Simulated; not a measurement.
# C3H2O: harmonic frequencies at the relaxed geometry from a Python script

The task is harmonic frequencies at the relaxed geometry, for C3H2O. SMILES: C#CC=O.

All numbers are computed with the Python package of the program. Level of theory: PBE/6-31G*.

**Experimental background.**

Propynal (HC≡C–CHO), free molecule: measured structure, rotational constants and dipole moment

Rotational spectroscopy gives the most precise data. A least-squares fit to Fourier-transform microwave and millimetre-wave lines of the main isotopologue in the gas phase, new lines being combined with literature ones, yields A = 68035.25798 ± 0.00032 MHz, B = 4826.223741 ± 0.000022 MHz and C = 4499.591856 ± 0.000023 MHz (S reduction, Iʳ representation) [2]. An earlier fit tabulated beside it differs by about 1 kHz in A and 0.1 kHz in B and C [2]. The constants belong to the ground vibrational state, and zero-point motion changes them by far more than these uncertainties, so constants computed from an equilibrium geometry need a vibrational correction before comparison.

Electron diffraction on the gas, analysed together with microwave data, gives the individual bond lengths and angles. A reference work lists these thermal-average (r_g) distances from a 1972 study: C≡C 1.211 ± 0.006 Å, C=O 1.214 ± 0.005 Å, C–C 1.4527 ± 0.0023 Å, acetylenic C–H 1.085 ± 0.007 Å and aldehyde C–H 1.130 ± 0.006 Å [1]. The C≡C and C=O lengths differ by less than their uncertainties, whereas the aldehyde C–H bond is clearly longer than the acetylenic one.

The angles from the same study refer to the zero-point average structure: C–C=O is 124.2 ± 0.2°, O=C–H 122.1 ± 0.8° and C≡C–C 178.6 ± 0.3° [1]. The chain is thus slightly bent, with the triple bond anti to C=O [1]. Because distances and angles are averaged differently, they do not form a single consistent geometry.

For the total electric dipole moment, a reference work gives 2.47 D [3], slightly above the usual value of about 2.4 D.

Sources

[1] a printed reference work, on gas-phase structures of small organic molecules
[2] "High Spectral Resolution Observations of Propynal (HCCCHO) towards TMC-1 from the GOTHAM Large Program on the Green Bank Telescope" (2024, arXiv:2409.16435)
[3] a printed reference work, on electric dipole moments of carbon-containing molecules

The runs below aren't set against these values.

### 1 Starting point

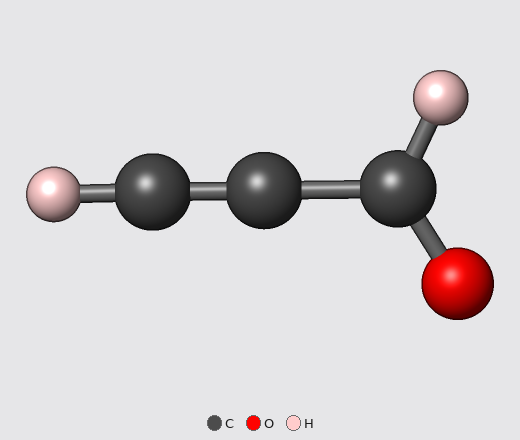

The starting structure, viewed from a chosen angle; carbon dark grey, oxygen red, hydrogen pink.

Input file c3h2o.xyz:

```xyz
6

C     1.21250    0.87220    0.32600
C     0.25990    0.18330    0.07870
C    -0.88350   -0.64320   -0.21940
O    -1.40870   -0.61580   -1.32290
H     2.05700    1.48770    0.53420
H    -1.23720   -1.28410    0.60340
```

### 2 The script

run_freq.py

```python
"""Vibrations and zero-point energy of C3H2O."""

import itertools

import dft as az
from ase.data import atomic_numbers, covalent_radii
import numpy as np

system = az.Crystal.molecule_from_extxyz("c3h2o.xyz")

calc = system.calculation().basis(gaussian="6-31G*").functional("pbe")
symbols = [site.symbol for site in system.cartesian_sites]
start = np.array([site.position_ang for site in system.cartesian_sites], dtype=float)
summary = calc.relax(force_tolerance=0.003).run(threads=1, pin="off").report
end = np.array(summary["positions_ang"])

# pairs closer than 1.2 times the sum of covalent radii, before or after
radius = [covalent_radii[atomic_numbers[s]] for s in symbols]
span = lambda where, i, j: np.linalg.norm(where[i] - where[j])
bonded = [(i, j) for i, j in itertools.combinations(range(len(symbols)), 2) if min(span(start, i, j), span(end, i, j)) < 1.2 * (radius[i] + radius[j])]
print("pair        before    after (A)")
for i, j in bonded:
    print(f"{symbols[i]}{i}-{symbols[j]}{j}".ljust(10), f"{span(start, i, j):8.4f} {span(end, i, j):8.4f}")

# same settings at the minimum
minimum = az.Crystal.molecule()
for symbol, place in zip(symbols, end):
    minimum = minimum.atom(symbol, place.tolist())
vibrating = minimum.calculation()
vibrating = vibrating.basis(gaussian="6-31G*")
vibrating = vibrating.functional("pbe").phonons(temperatures=(100, 500, 100))
vib = vibrating.run(threads=1, pin="off").report["vibrations"]
sums = vib["harmonic_sums"]
modes = [m["omega_inv_cm"] for m in sums["modes_at_gamma"] if m["rigid_motion"] == "no"]
print("frequencies (1/cm):", " ".join(f"{w:.0f}" for w in modes))
print("imaginary modes:", sum(w < 0 for w in modes), " zero-point energy:", round(sums["zero_point_energy_ev"], 4), "eV")
print("T (K)   F_vib (eV)   S_vib (meV/K)   C_vib (meV/K)")
for row in zip(sums["temperatures_k"], sums["vibrational_free_energy_ev"], vib["entropy_ev_per_k"], vib["heat_capacity_ev_per_k"]):
    print(f"{row[0]:6.1f} {row[1]:11.4f} {1000 * row[2]:13.4f} {1000 * row[3]:15.4f}")

# all hydrogen replaced by deuterium
heavier = vibrating.phonons(masses={"H": 2.014102}).run(threads=1, pin="off").report["vibrations"]["harmonic_sums"]
print("deuterated (1/cm):", " ".join(f"{m['omega_inv_cm']:.0f}" for m in heavier["modes_at_gamma"] if m["rigid_motion"] == "no"))
print("zero-point energy falls by", round(sums["zero_point_energy_ev"] - heavier["zero_point_energy_ev"], 4), "eV")
```

### 3 The input behind the calls

The package turns the script's settings into the engine's input (first run):

```yaml
crystal:
  periodic: [false, false, false]
  atoms:
    - { symbol: C, position_ang: [1.2125, 0.8722, 0.326] }
    - { symbol: C, position_ang: [0.2599, 0.1833, 0.0787] }
    - { symbol: C, position_ang: [-0.8835, -0.6432, -0.2194] }
    - { symbol: O, position_ang: [-1.4087, -0.6158, -1.3229] }
    - { symbol: H, position_ang: [2.057, 1.4877, 0.5342] }
    - { symbol: H, position_ang: [-1.2372, -1.2841, 0.6034] }
basis:
  gaussian:
    orbitals: "6-31G*"
hamiltonian:
  xc: pbe
relax:
  f_tol: 0.003
```

### 4 Running it

Started as:

```console
python run_freq.py
```

Output:

```text
pair        before    after (A)
C0-C1        1.2013   1.2223
C0-H4        1.0655   1.0756
C1-C2        1.4420   1.4481
C2-O3        1.2224   1.2261
C2-H5        1.1013   1.1192
frequencies (1/cm): 196 272 571 621 641 948 973 1386 1709 2143 2862 3413
imaginary modes: 0  zero-point energy: 0.9755 eV
T (K)   F_vib (eV)   S_vib (meV/K)   C_vib (meV/K)
 100.0      0.9748        0.0296          0.0767
 200.0      0.9674        0.1231          0.2085
 300.0      0.9497        0.2316          0.3314
 400.0      0.9210        0.3412          0.4316
 500.0      0.8816        0.4465          0.5121
deuterated (1/cm): 185 248 449 503 604 834 871 1080 1691 2000 2114 2654
zero-point energy falls by 0.1552 eV
```

Wall time 61 s (1 thread of Arm Neoverse V2, shared host); peak memory 0.18 GiB.

### 5 Inputs of later runs

The engine's inputs for the other runs:

Run 2, against run 1:

```diff
@@ -4,6 +4,6 @@
-    - { symbol: C, position_ang: [1.2125, 0.8722, 0.326] }
-    - { symbol: C, position_ang: [0.2599, 0.1833, 0.0787] }
-    - { symbol: C, position_ang: [-0.8835, -0.6432, -0.2194] }
-    - { symbol: O, position_ang: [-1.4087, -0.6158, -1.3229] }
-    - { symbol: H, position_ang: [2.057, 1.4877, 0.5342] }
-    - { symbol: H, position_ang: [-1.2372, -1.2841, 0.6034] }
+    - { symbol: C, position_ang: [1.2298509872635996, 0.8810329768704185, 0.3391554075461822] }
+    - { symbol: C, position_ang: [0.2601152040512072, 0.19291850896805537, 0.05608259805798141] }
+    - { symbol: C, position_ang: [-0.8881703644113937, -0.6377102382363928, -0.2414478753048979] }
+    - { symbol: O, position_ang: [-1.456494201031129, -0.6534082954771345, -1.3277909124878824] }
+    - { symbol: H, position_ang: [2.082826653389873, 1.496569282673517, 0.5637369261817605] }
+    - { symbol: H, position_ang: [-1.2281282792621573, -1.279302234798464, 0.6102638560068562] }
@@ -15,2 +15,5 @@
-relax:
-  f_tol: 0.003
+phonons:
+  temperatures:
+    t_min: 100.0
+    t_max: 500.0
+    t_step: 100.0
```

Run 3, against run 1:

```diff
@@ -4,6 +4,6 @@
-    - { symbol: C, position_ang: [1.2125, 0.8722, 0.326] }
-    - { symbol: C, position_ang: [0.2599, 0.1833, 0.0787] }
-    - { symbol: C, position_ang: [-0.8835, -0.6432, -0.2194] }
-    - { symbol: O, position_ang: [-1.4087, -0.6158, -1.3229] }
-    - { symbol: H, position_ang: [2.057, 1.4877, 0.5342] }
-    - { symbol: H, position_ang: [-1.2372, -1.2841, 0.6034] }
+    - { symbol: C, position_ang: [1.2298509872635996, 0.8810329768704185, 0.3391554075461822] }
+    - { symbol: C, position_ang: [0.2601152040512072, 0.19291850896805537, 0.05608259805798141] }
+    - { symbol: C, position_ang: [-0.8881703644113937, -0.6377102382363928, -0.2414478753048979] }
+    - { symbol: O, position_ang: [-1.456494201031129, -0.6534082954771345, -1.3277909124878824] }
+    - { symbol: H, position_ang: [2.082826653389873, 1.496569282673517, 0.5637369261817605] }
+    - { symbol: H, position_ang: [-1.2281282792621573, -1.279302234798464, 0.6102638560068562] }
@@ -15,2 +15,7 @@
-relax:
-  f_tol: 0.003
+phonons:
+  temperatures:
+    t_min: 100.0
+    t_max: 500.0
+    t_step: 100.0
+  masses:
+    - { species: H, mass: 2.014102 }
```

### 6 The runs side by side

The 3 runs, in the order started:

| run | kind of run | energy from run 2 (eV) | SCF cycles in all | CPU time (s) |
| --- | --- | --- | --- | --- |
| 1 | relaxation | 0.0000 | 80 | 10 |
| 2 | phonons | 0.0000 | 236 | 25 |
| 3 | phonons | 0.0000 | 236 | 25 |

### 7 Path of the relaxation of run 1

Step by step:

| step | energy from step 1 (eV) | largest force component (eV/Å) |
| --- | --- | --- |
| 1 | 0.0000 | 1.4866 |
| 2 | -0.0367 | 0.2562 |
| 3 | -0.0364 | 0.2882 |
| 4 | -0.0389 | 0.1525 |
| 5 | -0.0399 | 0.1161 |
| 6 | -0.0404 | 0.0321 |
| 7 | -0.0405 | 0.0157 |
| 8 | -0.0405 | 0.0015 |

Step 1 is the start. Step 3 was tried and not accepted.

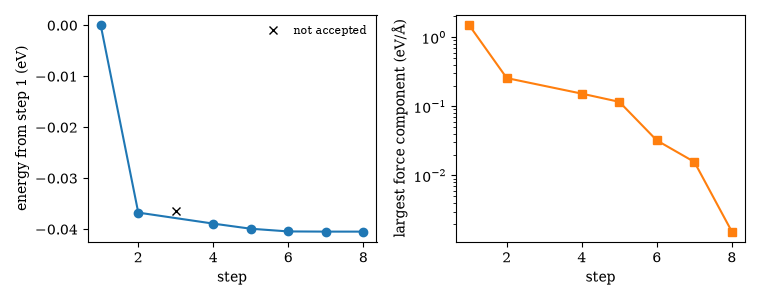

Energy and largest force along the relaxation.

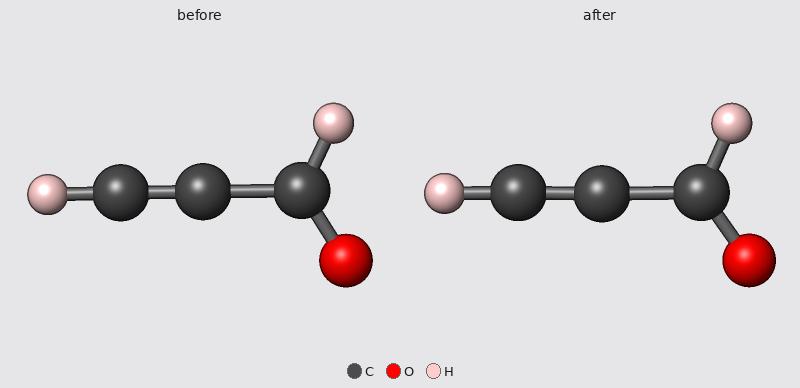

Before and after, at one scale.

Before: Bond lengths: C1–C2 1.201 Å, C2–C3 1.442 Å, C3–O4 1.222 Å, C1–H5 1.066 Å, C3–H6 1.101 Å. Angles: C1–C2–C3 179.9°, C2–C1–H5 179.4°, C2–C3–O4 121.0°, C2–C3–H6 115.7°, O4–C3–H6 123.3°.

After: Bond lengths: C1–C2 1.222 Å, C2–C3 1.448 Å, C3–O4 1.226 Å, C1–H5 1.076 Å, C3–H6 1.119 Å. Angles: C1–C2–C3 178.4°, C2–C1–H5 178.6°, C2–C3–O4 123.8°, C2–C3–H6 114.4°, O4–C3–H6 121.7°.

### 8 Vibrations

Frequencies (cm⁻¹; negative: imaginary): 196, 272, 571, 621, 641, 948, 973, 1386, 1709, 2143, 2862, 3413.

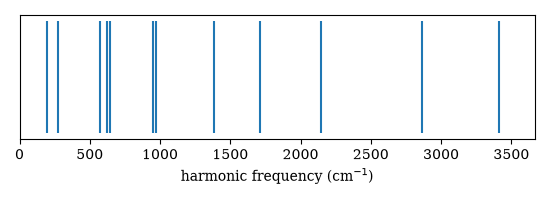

The harmonic frequencies as lines of equal height (no intensities).

### 9 Results

| quantity | value |
| --- | --- |
| runs compared | 3 |
| highest frequency | 3413 cm⁻¹ |
| imaginary modes | 0 |
| zero-point energy | 0.975 eV |

What this shows: Run 1: After 6 moves the largest shift is 0.061 Å, of atom 4 (O). All frequencies are real, so the geometry is a minimum. The values are harmonic; measured fundamentals also hold anharmonic shifts, mostly downward for stretches. The frequencies are harmonic and unscaled, in a modest basis.
